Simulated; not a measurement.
**Silicon tetrafluoride (SiF₄): a spread of methods and bases**

Aim: run silicon tetrafluoride (SiF₄) under a spread of inputs, and see what each costs and gives.

Computed with an electronic-structure code, Gaussian basis. Level: the settings change from run to run.

**Experimental background.**

The values below come from reference works and describe gaseous, tetrahedral SiF₄. The standard enthalpy of formation from the elements is −1615.0 ± 0.8 kJ/mol [1], and a second compilation gives −1614.95 ± 0.85 kJ/mol at 298.15 K [3], which is the same figure before rounding. An older value of −370 kcal/mol at 298.15 K [2] is less negative by some 16 kcal/mol, far outside those uncertainties, and is best set aside. For the Si–F bond length, 155.5 pm [7] stands beside an average of 1.561 ± 0.003 Å [8]. The usual value is close to 1.55 Å, which favours the shorter length and makes the longer one doubtful at the level of its stated uncertainty. The symmetric stretch ν₁ (A₁) is put at 800.8 cm⁻¹ [5] and 800 cm⁻¹ [6], and the antisymmetric stretch ν₃ (F₂) at 1029.6 [5], 1031 [4] and 1031.8 cm⁻¹ [6]. Of the bends, ν₂ (E) is given as 264.2 [5] and 268 cm⁻¹ [6], and ν₄ (F₂) as 388.7 [5], 389.4 [6] and 391 cm⁻¹ [4]. The widest disagreement among these frequencies is thus the 4 cm⁻¹ in ν₂, a mode that is forbidden in the infrared.

Photoelectron spectroscopy of the gas gives a Si 2p binding energy of 111.5 eV [9]. In soft X-ray absorption, Rydberg series converge to limits at 110.8 and 111.4 eV [11]; their separation of 0.6 eV matches the familiar spin–orbit splitting of Si 2p, so that they probably mark the 2p₃/₂ and 2p₁/₂ thresholds. Whether the photoelectron value is read as the 2p₃/₂ line or as the statistically weighted mean of the doublet, it lies about half an electronvolt or more above the corresponding energy from the series limits. It is the better guide to the absolute energy, because a series limit depends on the assignment and extrapolation of the series, whereas the splitting is less affected. The average dipole polarizability of the ground state is 5.45 × 10⁻²⁴ cm³ [10]. This is well above the purely electronic polarizability, roughly 3.3 × 10⁻²⁴ cm³, and the excess probably reflects the vibrational contribution of the strongly polar F₂ modes. A calculation with fixed nuclei omits that contribution and would fall far below the tabulated value.

Sources

[1] a printed reference work, on standard thermodynamic data of inorganic substances
[2] a printed reference work, on heats and free energies of formation of inorganic compounds
[3] a printed reference work, on standard thermochemical values of elements and compounds
[4] a printed reference work, on vibrational frequencies and rotational constants of small molecules
[5] a printed reference work, on vibrational frequencies of tetrahedral halogeno compounds
[6] a printed reference work, on vibrational frequencies of small polyatomic molecules
[7] a printed reference work, on bonding and geometry of period 3 fluorides
[8] a printed reference work, on bond lengths and angles of inorganic molecules
[9] a printed reference work, on core-level binding energies from photoelectron spectroscopy
[10] a printed reference work, on average electric dipole polarizabilities of molecules
[11] a printed reference work, on synchrotron absorption and photoionization spectroscopy of molecules

This is context; the session makes no direct comparison.

### 1 The molecule

The structure was relaxed beforehand with PBE0-D4 in a triple-zeta def2 set.

SMILES `F[Si](F)(F)F`, 5 atoms, charge 0, spin multiplicity 1.

Atoms are counted from 1 here; the program's logs count them from 0.

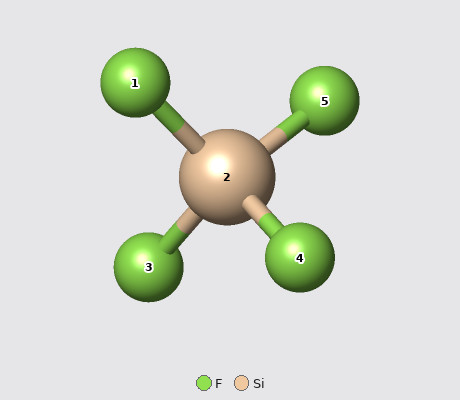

The geometry (fluorine green, silicon light orange); atoms are numbered from 1 in the order of the file.

### 2 B97/6-31++G**

Options: atoms shaken by 0.03 Å, a grid of angular degree 11.

Input file in.yaml:

```yaml
crystal:
  periodic: [false, false, false]
  atoms:
    - {symbol: F, position_ang: [0.118764, -0.763490, 1.322700]}
    - {symbol: Si, position_ang: [0.038431, -0.036644, -0.038377]}
    - {symbol: F, position_ang: [-1.078264, 1.090662, 0.194316]}
    - {symbol: F, position_ang: [-0.486279, -0.961678, -1.143146]}
    - {symbol: F, position_ang: [1.437356, 0.629399, -0.415208]}
basis:
  gaussian: {orbitals: "6-31++G**", final_grid: {core_spheres: 5, valence_spheres: 4, degree: 11}}
hamiltonian: {xc: {name: B97}}
```

Run with:

```sh
$ dft run in.yaml --threads 4 --pin off --events-out ev --progress --plain --max-ram 10444MiB
```

Log:

```text
Functional definition: B97
  name "B97"
  cite "Becke, J. Chem. Phys. 107, 8554 (1997) doi:10.1063/1.475007"
  parameter cx = 0.1943
  parameter cx0 = 0.8094
  parameter cx1 = 0.5073
  parameter cx2 = 0.7481
  parameter css0 = 0.1737
  parameter css1 = 2.3487
  parameter css2 = -2.4868
  parameter cos0 = 0.9454
  parameter cos1 = 0.7471
  parameter cos2 = -4.5961
  exchange = spin_sum(e_x_unif_s*poly(b97_u_x, cx0, cx1, cx2)) + cx*exact_x
  correlation = spin_sum(e_c_pw_same_spin*poly(b97_u_same, css0, css1, css2))
      + integral(e_c_pw_opposite_spin*poly(b97_u_opposite, cos0, cos1, cos2))
846 factors; their error is unknown
mean field evaluation 1: about -18742.0829 eV, gradient 5.9e1 eV
mean field evaluation 2: about -18736.2560 eV, gradient 8.8e1 eV
mean field evaluation 4: about -18746.9901 eV, gradient 1.5e0 eV
mean field evaluation 8: about -18746.9570 eV, gradient 4.0e-2 eV
mean field evaluation 16: about -18747.0175 eV, gradient 1.1e-5 eV
mean field -18747.01750027 eV, -688.9401859501 hartree, gradient 1.1e-5 eV, S^2 0.000000; 0 other end points of the search recorded, 0 dependent functions left out
reference -18747.01751060 eV, -688.9401863297 hartree; 25, 25 occupied and 74, 74 virtual orbitals, 846 factors
Total energy: -18747.01751060 eV, -688.9401863297 hartree
```

Wall time 0.45 s (4 threads of Arm Neoverse V2, shared host).

### 3 revPBE0/def2-mTZVP

Options: relativity set to scalar.

Input file in.yaml:

```yaml
crystal:
  periodic: [false, false, false]
  atoms:
    - {symbol: F, position_ang: [0.152968, -0.806368, 1.330417]}
    - {symbol: Si, position_ang: [0.009940, -0.014725, -0.008288]}
    - {symbol: F, position_ang: [-1.037234, 1.129592, 0.173978]}
    - {symbol: F, position_ang: [-0.466935, -0.982434, -1.137625]}
    - {symbol: F, position_ang: [1.391161, 0.600234, -0.399881]}
basis:
  gaussian: {orbitals: def2-mTZVP}
hamiltonian: {xc: {name: revPBE0}, pseudopotentials: {relativity: scalar}}
output: {forces: true}
```

Same command.

Log, shortened:

```text
Functional definition: revPBE0
  name "revPBE0"
  cite "Zhang & Yang, Phys. Rev. Lett. 80, 890 (1998) doi:10.1103/PhysRevLett.80.890"
  cite "Adamo & Barone, J. Chem. Phys. 110, 6158 (1999) doi:10.1063/1.478522"
  cite "Perdew, Burke & Ernzerhof, Phys. Rev. Lett. 77, 3865 (1996) doi:10.1103/PhysRevLett.77.3865"
[...]
795 factors; their error is unknown
[...]
mean field -18773.53656834 eV, -689.9147437263 hartree, gradient 7.9e-6 eV, S^2 0.000000; 0 other end points of the search recorded, 0 dependent functions left out
[...]
reference -18773.53659390 eV, -689.9147446656 hartree; 25, 25 occupied and 73, 73 virtual orbitals, 795 factors
Total energy: -18773.53659390 eV, -689.9147446656 hartree
Relativity: scalar
Atom 0 at     0.152968    -0.806368     1.330417 Å, force     0.043595    -0.237185     0.397417 eV/Å
Atom 1 at     0.009940    -0.014725    -0.008288 Å, force     0.001063    -0.000417     0.000213 eV/Å
Atom 2 at    -1.037234     1.129592     0.173978 Å, force    -0.311353     0.341437     0.051980 eV/Å
Atom 3 at    -0.466935    -0.982434    -1.137625 Å, force    -0.144130    -0.288578    -0.334809 eV/Å
Atom 4 at     1.391161     0.600234    -0.399881 Å, force     0.410826     0.184743    -0.114801 eV/Å
Dipole moment:    -0.000101     0.000039    -0.000021 e Å
```

Run time: 0.7 s. Hardware: 4 threads of Arm Neoverse V2, shared host.

Largest force 0.465 eV/Å, dipole 0.00 D.

### 4 SVWN5/def2-TZVPP

Set apart from the defaults: a grid of angular degree 23.

Edit in.yaml of step 3 so:

```diff
@@ -9,4 +9,4 @@
 basis:
-  gaussian: {orbitals: def2-mTZVP}
-hamiltonian: {xc: {name: revPBE0}, pseudopotentials: {relativity: scalar}}
+  gaussian: {orbitals: def2-TZVPP, final_grid: {core_spheres: 8, valence_spheres: 7, degree: 23}}
+hamiltonian: {xc: {name: SVWN5}}
 output: {forces: true}
```

The command is unchanged.

Log, shortened:

```text
Functional definition: SVWN5
  name "SVWN5"
  cite "Dirac, Proc. Camb. Phil. Soc. 26, 376 (1930) doi:10.1017/S0305004100016108"
  cite "Slater, Phys. Rev. 81, 385 (1951) doi:10.1103/PhysRev.81.385"
  cite "Vosko, Wilk & Nusair, Can. J. Phys. 58, 1200 (1980) doi:10.1139/p80-159"
[...]
912 factors; their error is unknown
[...]
mean field -18658.27649640 eV, -685.6790142085 hartree, gradient 5.7e-6 eV, S^2 0.000000; 0 other end points of the search recorded, 0 dependent functions left out
[...]
reference -18658.27652121 eV, -685.6790151205 hartree; 25, 25 occupied and 141, 141 virtual orbitals, 912 factors
Total energy: -18658.27652121 eV, -685.6790151205 hartree
Atom 0 at     0.152968    -0.806368     1.330417 Å, force    -0.001032     0.009484    -0.019395 eV/Å
Atom 1 at     0.009940    -0.014725    -0.008288 Å, force     0.001046    -0.000410     0.000210 eV/Å
Atom 2 at    -1.037234     1.129592     0.173978 Å, force     0.014712    -0.014979    -0.004581 eV/Å
Atom 3 at    -0.466935    -0.982434    -1.137625 Å, force     0.004568     0.012824     0.016766 eV/Å
Atom 4 at     1.391161     0.600234    -0.399881 Å, force    -0.019294    -0.006920     0.007000 eV/Å
Dipole moment:    -0.000089     0.000034    -0.000018 e Å
```

Wall time 0.45 s (4 threads of Arm Neoverse V2, shared host).

Largest force 0.022 eV/Å, dipole 0.00 D.

### 5 revPBE0/def2-mTZVPP

Edit in.yaml of step 4 so:

```diff
@@ -9,4 +9,3 @@
 basis:
-  gaussian: {orbitals: def2-TZVPP, final_grid: {core_spheres: 8, valence_spheres: 7, degree: 23}}
-hamiltonian: {xc: {name: SVWN5}}
-output: {forces: true}
+  gaussian: {orbitals: def2-mTZVPP}
+hamiltonian: {xc: {name: revPBE0}}
```

Launched as before.

Log:

```text
Functional definition: revPBE0
  name "revPBE0"
  cite "Zhang & Yang, Phys. Rev. Lett. 80, 890 (1998) doi:10.1103/PhysRevLett.80.890"
  cite "Adamo & Barone, J. Chem. Phys. 110, 6158 (1999) doi:10.1063/1.478522"
  cite "Perdew, Burke & Ernzerhof, Phys. Rev. Lett. 77, 3865 (1996) doi:10.1103/PhysRevLett.77.3865"
  parameter a = 0.25
  parameter kappa = 1.245
  parameter beta = 0.06672455060314922
  exchange = (1 - a)*pbe_x(kappa = kappa, mu = beta*pi^2/3) + a*exact_x
  correlation = pbe_c(beta = beta)
910 factors; their error is unknown
mean field evaluation 1: about -18745.7549 eV, gradient 5.8e1 eV
mean field evaluation 2: about -18741.9659 eV, gradient 8.0e1 eV
mean field evaluation 4: about -18749.9579 eV, gradient 3.8e-1 eV
mean field evaluation 8: about -18750.0534 eV, gradient 2.3e-3 eV
mean field -18750.05344732 eV, -689.0517549464 hartree, gradient 1.0e-5 eV, S^2 0.000000; 0 other end points of the search recorded, 0 dependent functions left out
reference -18750.05346970 eV, -689.0517557688 hartree; 25, 25 occupied and 98, 98 virtual orbitals, 910 factors
Total energy: -18750.05346970 eV, -689.0517557688 hartree
```

Wall time 0.65 s (4 threads of Arm Neoverse V2, shared host).

### 6 B3LYP5/6-31G

This run has charge +1, multiplicity 2, density fitting with cc-pVTZ-jkfit.

Edit in.yaml of step 5 so:

```diff
@@ -9,3 +9,6 @@
 basis:
-  gaussian: {orbitals: def2-mTZVPP}
-hamiltonian: {xc: {name: revPBE0}}
+  gaussian: {orbitals: 6-31G, fitting: {mean_field: cc-pVTZ-jkfit}}
+total_charge: 1
+magnetization: {spin_polarized: true, initial_magnetization: 1}
+hamiltonian: {xc: {name: B3LYP5}}
+output: {forces: true}
```

Launched as before.

Log, shortened:

```text
Functional definition: B3LYP5
  name "B3LYP5"
  cite "Stephens, Devlin, Chabalowski & Frisch, J. Phys. Chem. 98, 11623 (1994) doi:10.1021/j100096a001"
  cite "Becke, Phys. Rev. A 38, 3098 (1988) doi:10.1103/PhysRevA.38.3098"
  cite "Lee, Yang & Parr, Phys. Rev. B 37, 785 (1988) doi:10.1103/PhysRevB.37.785"
  cite "Vosko, Wilk & Nusair, Can. J. Phys. 58, 1200 (1980) doi:10.1139/p80-159"
[...]
437 factors; integrals over basis functions are off by at most 5.2e-3 eV
[...]
mean field -18725.24714309 eV, -688.1401400800 hartree, gradient 7.4e-6 eV, S^2 0.754442; 6 other end points of the search recorded, 0 dependent functions left out
[...]
reference -18725.24733082 eV, -688.1401469791 hartree; 25, 24 occupied and 24, 25 virtual orbitals, 437 factors
Total energy: -18725.24733082 eV, -688.1401469791 hartree
Atom 0 at     0.152968    -0.806368     1.330417 Å, force     0.263923    -2.435962     4.041457 eV/Å
Atom 1 at     0.009940    -0.014725    -0.008288 Å, force    -0.000642     0.000380     0.000103 eV/Å
Atom 2 at    -1.037234     1.129592     0.173978 Å, force    -3.068683     3.529662     0.676699 eV/Å
Atom 3 at    -0.466935    -0.982434    -1.137625 Å, force    -1.300104    -3.023584    -3.391701 eV/Å
Atom 4 at     1.391161     0.600234    -0.399881 Å, force     4.105506     1.929504    -1.326559 eV/Å
Dipole moment:    -0.000018    -0.000006    -0.000024 e Å
```

Run time: 1.6 s. Hardware: 4 threads of Arm Neoverse V2, shared host.

Largest force 4.726 eV/Å, ⟨S²⟩ 0.754.

(Continued in part 2 of 2.)
